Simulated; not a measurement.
**LiCl: clusters**

This session works out what cutting a small cluster costs and what it does to the gap, starting from LiCl. The parent is relaxed first.

The COD entry's cell or inner coordinates are ideal or old and differ from later refinements, so a difference from it is no clean test against experiment.

Method: DFT PBEsol, scalar-relativistic, plane waves, PAW.

**What was measured.**

A printed reference work, data compilation reports, for a bulk crystal of LiCl at 298.15 K: lattice constant a 5.13988 Å.

How close the calculation comes is told below.

## 1. The system as given

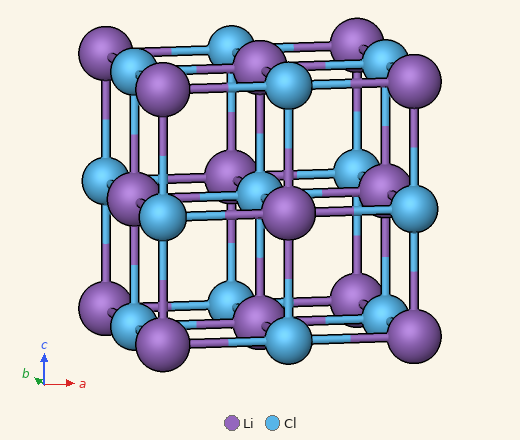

Start, viewed slightly off an axis; lithium purple, chlorine blue. Atoms on the faces are drawn again on the opposite ones. The cell drawn here is the conventional one.

Coordinates:

```cif
data_structure
_symmetry_space_group_name_H-M 'Fm-3m'
_symmetry_Int_Tables_number 225
_cell_length_a 5.1295
_cell_length_b 5.1295
_cell_length_c 5.1295
_cell_angle_alpha 90.000
_cell_angle_beta 90.000
_cell_angle_gamma 90.000
_cell_volume 134.97
loop_
_atom_site_label
_atom_site_type_symbol
_atom_site_symmetry_multiplicity
_atom_site_Wyckoff_symbol
_atom_site_fract_x
_atom_site_fract_y
_atom_site_fract_z
_atom_site_occupancy
Li1 Li 4 a 0.00000 0.00000 0.00000 1
Cl1 Cl 4 b 0.50000 0.00000 0.00000 1
```

The structure comes from the Crystallography Open Database.

## 2. Quick check of gap, pressure and forces

Input file input.yaml:

```yaml
crystal:
  lattice:
    - [0.0, 2.56477, 2.56477]
    - [2.56477, 0.0, 2.56477]
    - [2.56477, 2.56477, 0.0]
  atoms:
    - { symbol: Li, position: [0.0, 0.0, 0.0] }
    - { symbol: Cl, position: [0.5, 0.5, 0.5] }
basis:
  ecutwfc: 420
kpoints:
  mp_grid: { grid: [6, 6, 6] }
hamiltonian:
  xc: pbesol
scf:
  occupations: { method: gaussian, width: 0.1 }
output:
  forces: true
  stress: true
  eigenvalues: true
```

The run is started by

```
$ dft run input.yaml --threads 4 --pin off --max-ram 11264MiB --backend cpu --events-out ev --progress --plain --runs-dir out
```

Log (excerpt; [...] marks lines left out):

```text
Warning: RAYON_NUM_THREADS=4 ignored (pool sized by the plan → 4); use --threads N
[...]
Pseudopotentials: kind: paw
Pseudopotential: Li, paw, valence charge 3, recommended cutoff 420 eV (normal), Li.paw
Pseudopotential: Cl, paw, valence charge 7, recommended cutoff 420 eV (normal), Cl.paw
Functional definition: PBEsol
[...]
Crystal: 2 atoms, lattice volume = 33.742 Å³
Basis set: ecut = 420 eV, 645 PW (Γ), exchange–correlation on 50×50×50 points (8 copies of the dense FFT grid, shifted against one another)
Bands: 9, of which v1, the nominal top of the filled ones, is band 5 counted from 1 (4 counted from 0)
Symmetry: 48 space group operations
Space group: Fm-3m (ITA 225), of the structure as read, at distance tolerance 3.2e-5 Å
[...]
SCF iter   6: F=-1267.476134 eV  HF=-1267.476134 eV  |F-HF|=2.98e-11  |Δ(HF+E_count)|=   1.97e-9  Δρ=2.38e-7  dr2=9.88e-12  ethr=7.38e-12  ⟨swp⟩=1.2  Hψ=414  notcnv=0
[...]
SCF converged after 6 iterations
Free energy (F): -1267.476134 eV
[...]
E sigma→0 (E₀):  -1267.476134 eV
Fermi energy:    4.718400 eV
[...]
--- Forces (eV/Å), atoms counted from 1 ---
  atom   1  Li    -0.00000000     0.00000000    -0.00000000
  atom   2  Cl     0.00000000    -0.00000000     0.00000000
[...]
--- Stress (GPa, compression-positive) ---
       -1.235505       0.000000      -0.000000
        0.000000      -1.235505      -0.000000
        0.000000      -0.000000      -1.235505
  P = ⅓ Tr σ = -1.2355 GPa (-12.355 kbar)
--- Band table (eV; the first three rows and the last of 16) ---
  k-point 0: bands = ["-41.1815", "-11.7383", "1.6540", "1.6540", "1.6540", "7.7810", "13.3040", "13.3040", "13.3040"]
[...]
```

Run time: 0.26 s. Hardware: 4 threads of Intel Xeon Platinum 8375C at 2.90GHz (Ice Lake), shared host; peak memory 0.33 GiB.

From the probe: pressure -1.2 GPa, largest force 0.00 eV/Å, gap on this mesh 6.13 eV. By this gap the next run takes a mesh of 8×8×8 and a smearing of 0.02 eV.

## 3. Relaxing cell and atoms

input.yaml: that of step 2 with these lines changed.

```diff
@@ -11,3 +11,3 @@
 kpoints:
-  mp_grid: { grid: [6, 6, 6] }
+  mp_grid: { grid: [8, 8, 8] }
 hamiltonian:
@@ -15,3 +15,3 @@
 scf:
-  occupations: { method: gaussian, width: 0.1 }
+  occupations: { method: gaussian, width: 0.02 }
 output:
@@ -20 +20,6 @@
   eigenvalues: true
+relax:
+  adjacent_minimum: "off"
+  f_tol: 0.005
+  max_steps: 80
+  cell: { stress_tol: 0.05 }
```

The run is started by

```
$ dft run input.yaml --threads 4 --pin off --max-ram 11264MiB --backend cpu --events-out ev --progress --plain --runs-dir out
```

Log:

```text
Warning: RAYON_NUM_THREADS=4 ignored (pool sized by the plan → 4); use --threads N
Engine: dft, x86_64-unknown-linux-gnu
[... 4 set-up lines as earlier in the session ...]
  exchange = pbesol_x
  correlation = pbesol_c
Crystal: 2 atoms, lattice volume = 33.742 Å³
Basis set: ecut = 420 eV, 645 PW (Γ), exchange–correlation on 50×50×50 points (8 copies of the dense FFT grid, shifted against one another)
Bands: 9, of which v1, the nominal top of the filled ones, is band 5 counted from 1 (4 counted from 0)
[... 2 set-up lines as earlier in the session ...]
k-points: 29 of 512
Non-local potential: Li, projectors of the file, l = 0: 3, l = 1: 2, l = 2: 1
Non-local potential: Cl, projectors of the file, l = 0: 2, l = 1: 2, l = 2: 2
PAW form: soft (Blöchl's): semilocal exchange-correlation on the pseudo side does not see the compensation charge
PAW frozen core: Cl, regenerated for the run's functional, and the local potential with it (the file was generated under x = pbe(κ = 0.804, μ = 0.2195149727645171), c = pbe(β = 0.06672455060314922))
PAW one-centre angular grid: Li, 110 points (default); XC on 64 Gauss nodes
PAW one-centre angular grid: Cl, 110 points (default); XC on 64 Gauss nodes
Initial density: superposition of atomic densities (neutral atoms: chi_scale 0, normalization atom), corrected by the library's trained network
Initial wavefunctions: pseudopotential atomic-orbital guess
Functional: x = pbesol(κ = 0.804, μ = 0.12345679012345678), c = pbesol(β = 0.046)
SCF iter   1: F=—  HF=-1267.479024 eV  |F-HF|=—  |Δ(HF+E_count)|=         —  Δρ=3.79e-3  dr2=6.48e-3  ethr=1.77e-3  ⟨swp⟩=7.3  Hψ=1836  notcnv=0
preconditioner: auto → none  [insulator: Δε(μ)=6.087 eV  Ē_g=13.953 eV  σ=0.020 eV  W_gap=1.00  n_scr=8 (ndim 8)  ℏωp=18.1 eV  f_vac=0.000  D(μ)=0.00/eV (n_scr^D=0)  ε∞_Penn≈2.7]
SCF iter   2: F=—  HF=-1267.476389 eV  |F-HF|=—  |Δ(HF+E_count)|=   2.64e-3  Δρ=1.16e-3  dr2=2.55e-4  ethr=6.48e-5  ⟨swp⟩=2.7  Hψ=707  notcnv=0
SCF iter   3: F=—  HF=-1267.476317 eV  |F-HF|=—  |Δ(HF+E_count)|=   7.11e-5  Δρ=3.95e-4  dr2=3.08e-5  ethr=2.55e-6  ⟨swp⟩=2.0  Hψ=330  notcnv=0
SCF iter   4: F=—  HF=-1267.476299 eV  |F-HF|=—  |Δ(HF+E_count)|=   1.87e-5  Δρ=3.74e-5  dr2=2.97e-7  ethr=3.08e-7  ⟨swp⟩=2.0  Hψ=294  notcnv=0
iter 5 did not close the SCF: its close was put off for the readings that it lacked (scf_convergence_deferred on its scf_iter line)
SCF iter   5: F=-1267.476299 eV  HF=-1267.476299 eV  |F-HF|=1.06e-9  |Δ(HF+E_count)|=   2.38e-7  Δρ=2.80e-6  dr2=9.65e-10  ethr=2.97e-9  ⟨swp⟩=2.5  Hψ=407  notcnv=0
SCF iter   6: F=-1267.476299 eV  HF=-1267.476299 eV  |F-HF|=1.61e-11  |Δ(HF+E_count)|=   1.32e-9  Δρ=2.66e-7  dr2=2.97e-11  ethr=9.65e-12  ⟨swp⟩=1.2  Hψ=772  notcnv=0
SCF 1 converged in 6 iterations: F = -1267.476299 eV  dr2 = 2.97e-11
relax step   1: F+E_penalty+E_count = -1267.47629898 eV  Δ(F+E_penalty+E_count) = +0.000e0 eV  max|allowed force component| = 3.575e-30 eV/Å  Δτ_max = 0.0000 Å  P = -1.239 GPa  Ω = 33.742 Å³  (6 SCF iters, dr2 threshold 1.00e-7 eV, accepted)
Crystal: 2 atoms, lattice volume = 32.889 Å³
Initial density: handed on by an earlier stage of this run
Initial wavefunctions: those handed on with the density
iter 1 solved again at ethr=1.45e-6 eV; its pass at ethr=3.10e-3 eV (dr2=1.45e-4 eV) is discarded
SCF iter   1: F=—  HF=-1267.480920 eV  |F-HF|=—  |Δ(HF+E_count)|=         —  Δρ=5.55e-4  dr2=1.46e-4  ethr=1.45e-6  ⟨swp⟩=2.2  Hψ=2157  notcnv=0
preconditioner: auto → none  [insulator: Δε(μ)=6.263 eV  Ē_g=14.115 eV  σ=0.020 eV  W_gap=1.00  n_scr=8 (ndim 8)  ℏωp=18.3 eV  f_vac=0.000  D(μ)=0.00/eV (n_scr^D=0)  ε∞_Penn≈2.7]
SCF iter   2: F=—  HF=-1267.480837 eV  |F-HF|=—  |Δ(HF+E_count)|=   8.28e-5  Δρ=2.66e-4  dr2=2.56e-5  ethr=1.45e-6  ⟨swp⟩=2.1  Hψ=391  notcnv=0
SCF iter   3: F=—  HF=-1267.480827 eV  |F-HF|=—  |Δ(HF+E_count)|=   1.04e-5  Δρ=5.96e-5  dr2=1.46e-6  ethr=2.56e-7  ⟨swp⟩=2.0  Hψ=406  notcnv=0
SCF iter   4: F=-1267.480827 eV  HF=-1267.480827 eV  |F-HF|=1.06e-8  |Δ(HF+E_count)|=   4.21e-7  Δρ=9.02e-6  dr2=1.66e-8  ethr=2.00e-9  ⟨swp⟩=5.4  Hψ=1321  notcnv=0
SCF 2 converged in 4 iterations: F = -1267.480827 eV  dr2 = 1.66e-8
relax step   2: F+E_penalty+E_count = -1267.48082664 eV  Δ(F+E_penalty+E_count) = -4.528e-3 eV  max|allowed force component| = 4.374e-30 eV/Å  Δτ_max = 0.0000 Å  P = -0.437 GPa  Ω = 32.889 Å³  energy of the carried Pulay correction = +1.506e-5 eV  (4 SCF iters, dr2 threshold 2.00e-7 eV, accepted)
Crystal: 2 atoms, lattice volume = 32.443 Å³
Basis set: ecut = 420 eV, 609 PW (Γ), exchange–correlation on 50×50×50 points (8 copies of the dense FFT grid, shifted against one another)
iter 1 solved again at ethr=3.89e-7 eV; its pass at ethr=3.10e-3 eV (dr2=3.89e-5 eV) is discarded
SCF iter   1: F=—  HF=-1267.481444 eV  |F-HF|=—  |Δ(HF+E_count)|=         —  Δρ=2.95e-4  dr2=3.93e-5  ethr=3.89e-7  ⟨swp⟩=2.2  Hψ=2140  notcnv=0
preconditioner: auto → none  [insulator: Δε(μ)=6.349 eV  Ē_g=14.188 eV  σ=0.020 eV  W_gap=1.00  n_scr=8 (ndim 8)  ℏωp=18.4 eV  f_vac=0.000  D(μ)=0.00/eV (n_scr^D=0)  ε∞_Penn≈2.7]
SCF iter   2: F=—  HF=-1267.481411 eV  |F-HF|=—  |Δ(HF+E_count)|=   3.28e-5  Δρ=1.43e-4  dr2=7.28e-6  ethr=3.89e-7  ⟨swp⟩=1.8  Hψ=357  notcnv=0
SCF iter   3: F=—  HF=-1267.481408 eV  |F-HF|=—  |Δ(HF+E_count)|=   2.78e-6  Δρ=3.16e-5  dr2=3.89e-7  ethr=7.28e-8  ⟨swp⟩=2.0  Hψ=406  notcnv=0
SCF iter   4: F=-1267.481408 eV  HF=-1267.481408 eV  |F-HF|=3.46e-9  |Δ(HF+E_count)|=   1.06e-7  Δρ=4.90e-6  dr2=5.00e-9  ethr=2.00e-9  ⟨swp⟩=5.0  Hψ=1289  notcnv=0
SCF 3 converged in 4 iterations: F = -1267.481408 eV  dr2 = 5.00e-9
relax step   3: F+E_penalty+E_count = -1267.48140824 eV  Δ(F+E_penalty+E_count) = -5.816e-4 eV  max|allowed force component| = 2.449e-30 eV/Å  Δτ_max = 0.0000 Å  P = +0.030 GPa  Ω = 32.443 Å³  energy of the carried Pulay correction = +2.309e-5 eV  (4 SCF iters, dr2 threshold 2.00e-7 eV, accepted)
Basis set: ecut = 420 eV, 609 PW (Γ), exchange–correlation on 48×48×48 points (8 copies of the dense FFT grid, shifted against one another)
Initial wavefunctions: pseudopotential atomic-orbital guess (no wavefunctions were taken with the density)
iter 1 solved again at ethr=6.20e-6 eV; its pass at ethr=3.10e-3 eV (dr2=6.20e-4 eV) is discarded
SCF iter   1: F=—  HF=-1267.481368 eV  |F-HF|=—  |Δ(HF+E_count)|=         —  Δρ=1.04e-5  dr2=1.33e-8  ethr=6.20e-6  ⟨swp⟩=2.0  Hψ=2387  notcnv=0
eigensolver tolerance schedule: the retry pair's looser diagonalisation over-reported the residual by 46678.64 of it (diagonalisation noise at an unbounded share of the residual, at the tolerance the schedule requests for it); recorded, not acted on — ethr = c·dr2/N_el stays at c = 1.0e-1
preconditioner: auto → none  [insulator: Δε(μ)=6.355 eV  Ē_g=14.192 eV  σ=0.020 eV  W_gap=1.00  n_scr=8 (ndim 8)  ℏωp=18.4 eV  f_vac=0.000  D(μ)=0.00/eV (n_scr^D=0)  ε∞_Penn≈2.7]
SCF iter   2: F=—  HF=-1267.481384 eV  |F-HF|=—  |Δ(HF+E_count)|=   1.56e-5  Δρ=5.18e-6  dr2=3.28e-9  ethr=1.33e-10  ⟨swp⟩=3.2  Hψ=536  notcnv=0
SCF iter   3: F=—  HF=-1267.481384 eV  |F-HF|=—  |Δ(HF+E_count)|=   2.67e-9  Δρ=2.13e-6  dr2=5.20e-10  ethr=3.28e-11  ⟨swp⟩=2.6  Hψ=373  notcnv=0
SCF iter   4: F=—  HF=-1267.481384 eV  |F-HF|=—  |Δ(HF+E_count)|=   1.09e-9  Δρ=4.46e-7  dr2=6.88e-11  ethr=5.20e-12  ⟨swp⟩=2.9  Hψ=445  notcnv=0
SCF iter   5: F=-1267.481384 eV  HF=-1267.481384 eV  |F-HF|=9.09e-13  |Δ(HF+E_count)|=  1.89e-11  Δρ=1.30e-7  dr2=2.94e-12  ethr=1.00e-12  ⟨swp⟩=5.0  Hψ=900  notcnv=0
SCF 4 converged in 5 iterations: F = -1267.481384 eV  dr2 = 2.94e-12
relax step   4: F+E_penalty+E_count = -1267.48138372 eV  Δ(F+E_penalty+E_count) = +2.451e-5 eV  max|allowed force component| = 9.840e-31 eV/Å  Δτ_max = 0.0000 Å  P = +0.031 GPa  Ω = 32.443 Å³  stress off target by 3.09e-2 GPa  SCF on the basis re-selected at this cell (its energy is not comparable with the rows above)  (5 SCF iters)
basis re-selected at this cell: Δ(F+E_penalty+E_count) = +2.451e-5 eV, ΔP = +0.001 GPa vs the last step (what re-selecting the basis moved, of the pressure what is left beyond the Pulay correction that the steps carried, after the strain that the cell walked since its last selection, with what the two solves' SCF thresholds leave and, on support functions, any second-order correction that the steps lacked; it is no measure of the basis error at this ecutwfc). The dense FFT grid was sized anew with the basis: this SCF ran on 24×24×24 points, the steps before it on 25×25×25, so part of this shift can come from that change (see relax.cell in the input reference). This SCF's stress stands 3.09e-2 GPa from its target on what of the cell is left free (relax.cell.stress_tol is 5.00e-2 GPa) and its largest allowed force component is 9.84e-31 eV/Å (relax.f_tol is 5.00e-3 eV/Å): within both
SCF converged after 5 iterations
Free energy (F): -1267.481384 eV
Harris-Foulkes:  -1267.481384 eV  (|F-HF|=9.09e-13)
Internal energy: -1267.481384 eV  (E = F + TS)
E sigma→0 (E₀):  -1267.481384 eV
Fermi energy:    5.178414 eV
--- Per-component energies (eV) ---
  E_band       = -99.627602
  E_kinetic    = 183.548825
  E_local      = -315.995324  (includes V_loc(G=0)·N_el)
  E_nonlocal   = -4.174454
  E_hartree    = 91.117729
  E_xc         = -117.277500
  E_vxc        = -136.080077  (∫ρ·V_xc dr)
  E_paw        = -661.524668  (= ΣΔE_a)
  E_vpaw       = -9.162116  (= ΣTr[D̂ρ^β])
  E_aug_tail   = 0.000104  (compensation charges beyond the density's cutoff)
  E_ewald      = -443.254527
  E_core_change = 0.078432  (= ΣΔE_core)
  E_smearing   = -0.000000  (= −TS)
  E_closure    = 0.000000  (closes the sum)
  Σ components = -1267.481384   (vs F -1267.481384, Δ=0.00e0)
--- Forces (eV/Å), atoms counted from 1 ---
  atom   1  Li    -0.00000000     0.00000000     0.00000000
  atom   2  Cl     0.00000000    -0.00000000    -0.00000000
  max |Σ_I F_I| component: 1.71e-30 eV/Å
--- Stress (GPa, compression-positive) ---
        0.030929      -0.000000      -0.000000
       -0.000000       0.030929      -0.000000
       -0.000000      -0.000000       0.030929
  P = ⅓ Tr σ = 0.0309 GPa (0.309 kbar)
--- Band table (eV; the first three rows and the last of 29) ---
  k-point 0: bands = ["-40.7701", "-11.5353", "2.0009", "2.0009", "2.0009", "8.3558", "13.6739", "13.6739", "13.6739"]
  k-point 1: bands = ["-40.7696", "-11.4519", "1.4301", "1.9558", "1.9558", "8.8267", "12.9425", "13.6344", "13.6344"]
  k-point 2: bands = ["-40.7683", "-11.2384", "0.2938", "1.8533", "1.8533", "9.1643", "12.5400", "12.5400", "12.9349"]
  k-point 28: bands = ["-40.7653", "-10.6314", "-0.3126", "-0.3126", "0.8500", "11.5273", "12.0742", "12.3348", "12.3348"]
--- Relaxed structure (3 steps of the walk, 3 accepted, 1 SCFs on fresh bases) ---
  F+E_penalty+E_count = -1267.48138372 eV   max|allowed force component| = 9.840e-31 eV/Å   (the final SCF, on the basis selected at the relaxed cell)
  cell:  # Å, volume = 32.4428 Å³
    - [-1.5031292856447547e-33, 2.5314105529546693, 2.5314105529546693]
    - [2.5314105529546693, -5.85967783782993e-34, 2.5314105529546693]
    - [2.5314105529546693, 2.5314105529546693, 2.038203453752677e-34]
  atoms:
    - { symbol: Li, position: [-7.430951602420936e-36, 1.368859505708251e-35, 1.3688595057066858e-35] }
    - { symbol: Cl, position: [0.5, 0.5, 0.5] }
```

Run time: 0.94 s. Hardware: 4 threads of Intel Xeon Platinum 8375C at 2.90GHz (Ice Lake), shared host; peak memory 0.35 GiB.

Step by step:

| step | E - E(step 1) (eV/cell) | largest force component (eV/Å) | pressure (GPa) | volume (Å³) |
| --- | --- | --- | --- | --- |
| 1 | 0.0000 | 0.0000 | -1.24 | 33.74 |
| 2 | -0.0045 | 0.0000 | -0.44 | 32.89 |
| 3 | -0.0051 | 0.0000 | 0.03 | 32.44 |
| 4 | -0.0051 | 0.0000 | 0.03 | 32.44 |

Step 1 is the start. Step 4 repeats the geometry before it on a plane-wave basis chosen anew for that cell, so its energy need not be comparable with the rows above.

Lengths and angles in the start's conventional setting:

|  | before | after | change |
| --- | --- | --- | --- |
| a (Å) | 5.130 | 5.063 | -1.3 % |
| b (Å) | 5.130 | 5.063 | -1.3 % |
| c (Å) | 5.130 | 5.063 | -1.3 % |
| volume (Å³/atom) | 16.87 | 16.22 | -3.9 % |
| shortest distance (Å) | 2.565 | 2.531 | -1.3 % |
| space group (0.01 Å) | Fm-3m | Fm-3m | same |

The run keeps the 48 symmetry operations of the start, so it could not have lowered the symmetry.

## 4. Variant: mp_grid.grid [3, 3, 3]

Input file input.yaml:

```yaml
crystal:
  lattice:
    - [0.0, 2.531410553, 2.531410553]
    - [2.531410553, 0.0, 2.531410553]
    - [2.531410553, 2.531410553, 0.0]
  atoms:
    - { symbol: Li, position: [0.0, 0.0, 0.0] }
    - { symbol: Cl, position: [0.5, 0.5, 0.5] }
basis:
  ecutwfc: 420
kpoints:
  mp_grid: { grid: [3, 3, 3] }
hamiltonian:
  xc: pbesol
scf:
  occupations: { method: gaussian, width: 0.02 }
output:
  forces: true
  eigenvalues: true
  stress: true
```

The run is started by

```
$ dft run input.yaml --threads 4 --pin off --max-ram 11264MiB --backend cpu --events-out ev --progress --plain --runs-dir out
```

Log (excerpt; [...] marks lines left out):

```text
Warning: RAYON_NUM_THREADS=4 ignored (pool sized by the plan → 4); use --threads N
[...]
[... 4 set-up lines as earlier in the session ...]
[...]
Crystal: 2 atoms, lattice volume = 32.443 Å³
[...]
Fermi energy:    5.211546 eV
[...]
--- Forces (eV/Å), atoms counted from 1 ---
  atom   1  Li    -0.00000000    -0.00000000     0.00000000
  atom   2  Cl     0.00000000    -0.00000000     0.00000000
[...]
--- Stress (GPa, compression-positive) ---
        0.903952       0.000000      -0.000000
        0.000000       0.903952       0.000000
        0.000000      -0.000000       0.903952
  P = ⅓ Tr σ = 0.9040 GPa (9.040 kbar)
--- Band table (eV) ---
  k-point 0: bands = ["-40.7971", "-11.4899", "2.0435", "2.0435", "2.0435", "8.3795", "13.6944", "13.6944", "13.6944"]
[...]
```

Wall time 0.21 s (4 threads of Intel Xeon Platinum 8375C at 2.90GHz (Ice Lake), shared host); peak memory 0.32 GiB.

| run | ending | energy change | pressure (GPa) | gap (eV) | force (eV/Å) | cycles | time |
| --- | --- | --- | --- | --- | --- | --- | --- |
| step 3 | converged | 0 | 0.0 | 6.35 | 0.00 | - | 0.94 s |
| variant | converged | +31.8 meV/atom | 0.9 | 6.34 | 0.00 | 6 | 0.21 s |

Changing the k-point mesh moves the energy by +31.8 meV/atom, and the pressure goes from 0.0 to 0.9 GPa. The energy is not variational in the mesh, so the sign tells nothing. The variant is not converged in its settings.

## 5. Next: the cluster of 14 host atoms, cut as a sphere about point 0.22 0.01 0.23

The cluster is cut from the relaxed crystal and set in a periodic box with vacuum round it. Its excess energy counts from the bulk, -633.7407 eV an atom.

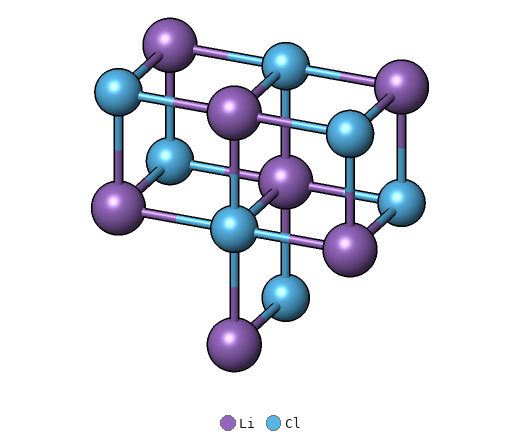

The starting cell, seen from a chosen angle (lithium purple, chlorine blue). The box is not drawn.

## 6. The relaxation run

Input file input.yaml:

```yaml
crystal:
  lattice:
    - [13.6, 0.0, 0.0]
    - [0.0, 13.9, 0.0]
    - [0.0, 0.0, 11.6]
  atoms:
    - { symbol: Li, position: [0.5, 0.5, 0.3908874762] }
    - { symbol: Cl, position: [0.3138668711, 0.5, 0.3908874762] }
    - { symbol: Cl, position: [0.6861331289, 0.5, 0.3908874762] }
    - { symbol: Li, position: [0.5, 0.3178841329, 0.6091125238] }
    - { symbol: Li, position: [0.5, 0.6821158671, 0.6091125238] }
    - { symbol: Cl, position: [0.6861331289, 0.3178841329, 0.6091125238] }
    - { symbol: Cl, position: [0.6861331289, 0.6821158671, 0.6091125238] }
    - { symbol: Li, position: [0.3138668711, 0.5, 0.6091125238] }
    - { symbol: Li, position: [0.6861331289, 0.5, 0.6091125238] }
    - { symbol: Cl, position: [0.5, 0.5, 0.6091125238] }
    - { symbol: Li, position: [0.6861331289, 0.3178841329, 0.3908874762] }
    - { symbol: Li, position: [0.6861331289, 0.6821158671, 0.3908874762] }
    - { symbol: Cl, position: [0.5, 0.3178841329, 0.3908874762] }
    - { symbol: Cl, position: [0.5, 0.6821158671, 0.3908874762] }
basis:
  ecutwfc: 420
kpoints:
  mp_grid: { grid: [1, 1, 1] }
hamiltonian:
  xc: pbesol
scf:
  occupations: { method: gaussian, width: 0.05 }
output:
  forces: true
  eigenvalues: true
  populations: true
  write_density: true
  write_potential: true
  elf: true
  volumetric_format: npy
relax:
  adjacent_minimum: "off"
  f_tol: 0.03
  max_steps: 40
```

The run is started by

```
$ dft run input.yaml --threads 4 --pin off --max-ram 11264MiB --backend cpu --events-out ev --progress --plain --runs-dir out
```

Log (excerpt; [...] marks lines left out):

```text
Warning: RAYON_NUM_THREADS=4 ignored (pool sized by the plan → 4); use --threads N
[...]
[... 4 set-up lines as earlier in the session ...]
[...]
Crystal: 14 atoms, lattice volume = 2192.864 Å³
[...]
relax step   8: F+E_penalty+E_count = -8868.59690134 eV  Δ(F+E_penalty+E_count) = -9.455e-2 eV  max|allowed force component| = 1.808e-1 eV/Å  Δτ_max = 0.1938 Å  (5 SCF iters, dr2 threshold 2.78e-5 eV, accepted)
[...]
SCF iter   5: F=-8868.683177 eV  HF=-8868.683176 eV  |F-HF|=6.29e-7  |Δ(HF+E_count)|=   1.15e-5  Δρ=1.10e-5  dr2=2.33e-6  ethr=2.61e-8  ⟨swp⟩=26.0  Hψ=539  notcnv=0
[...]
```

(Part 1 of 2 ends here.)
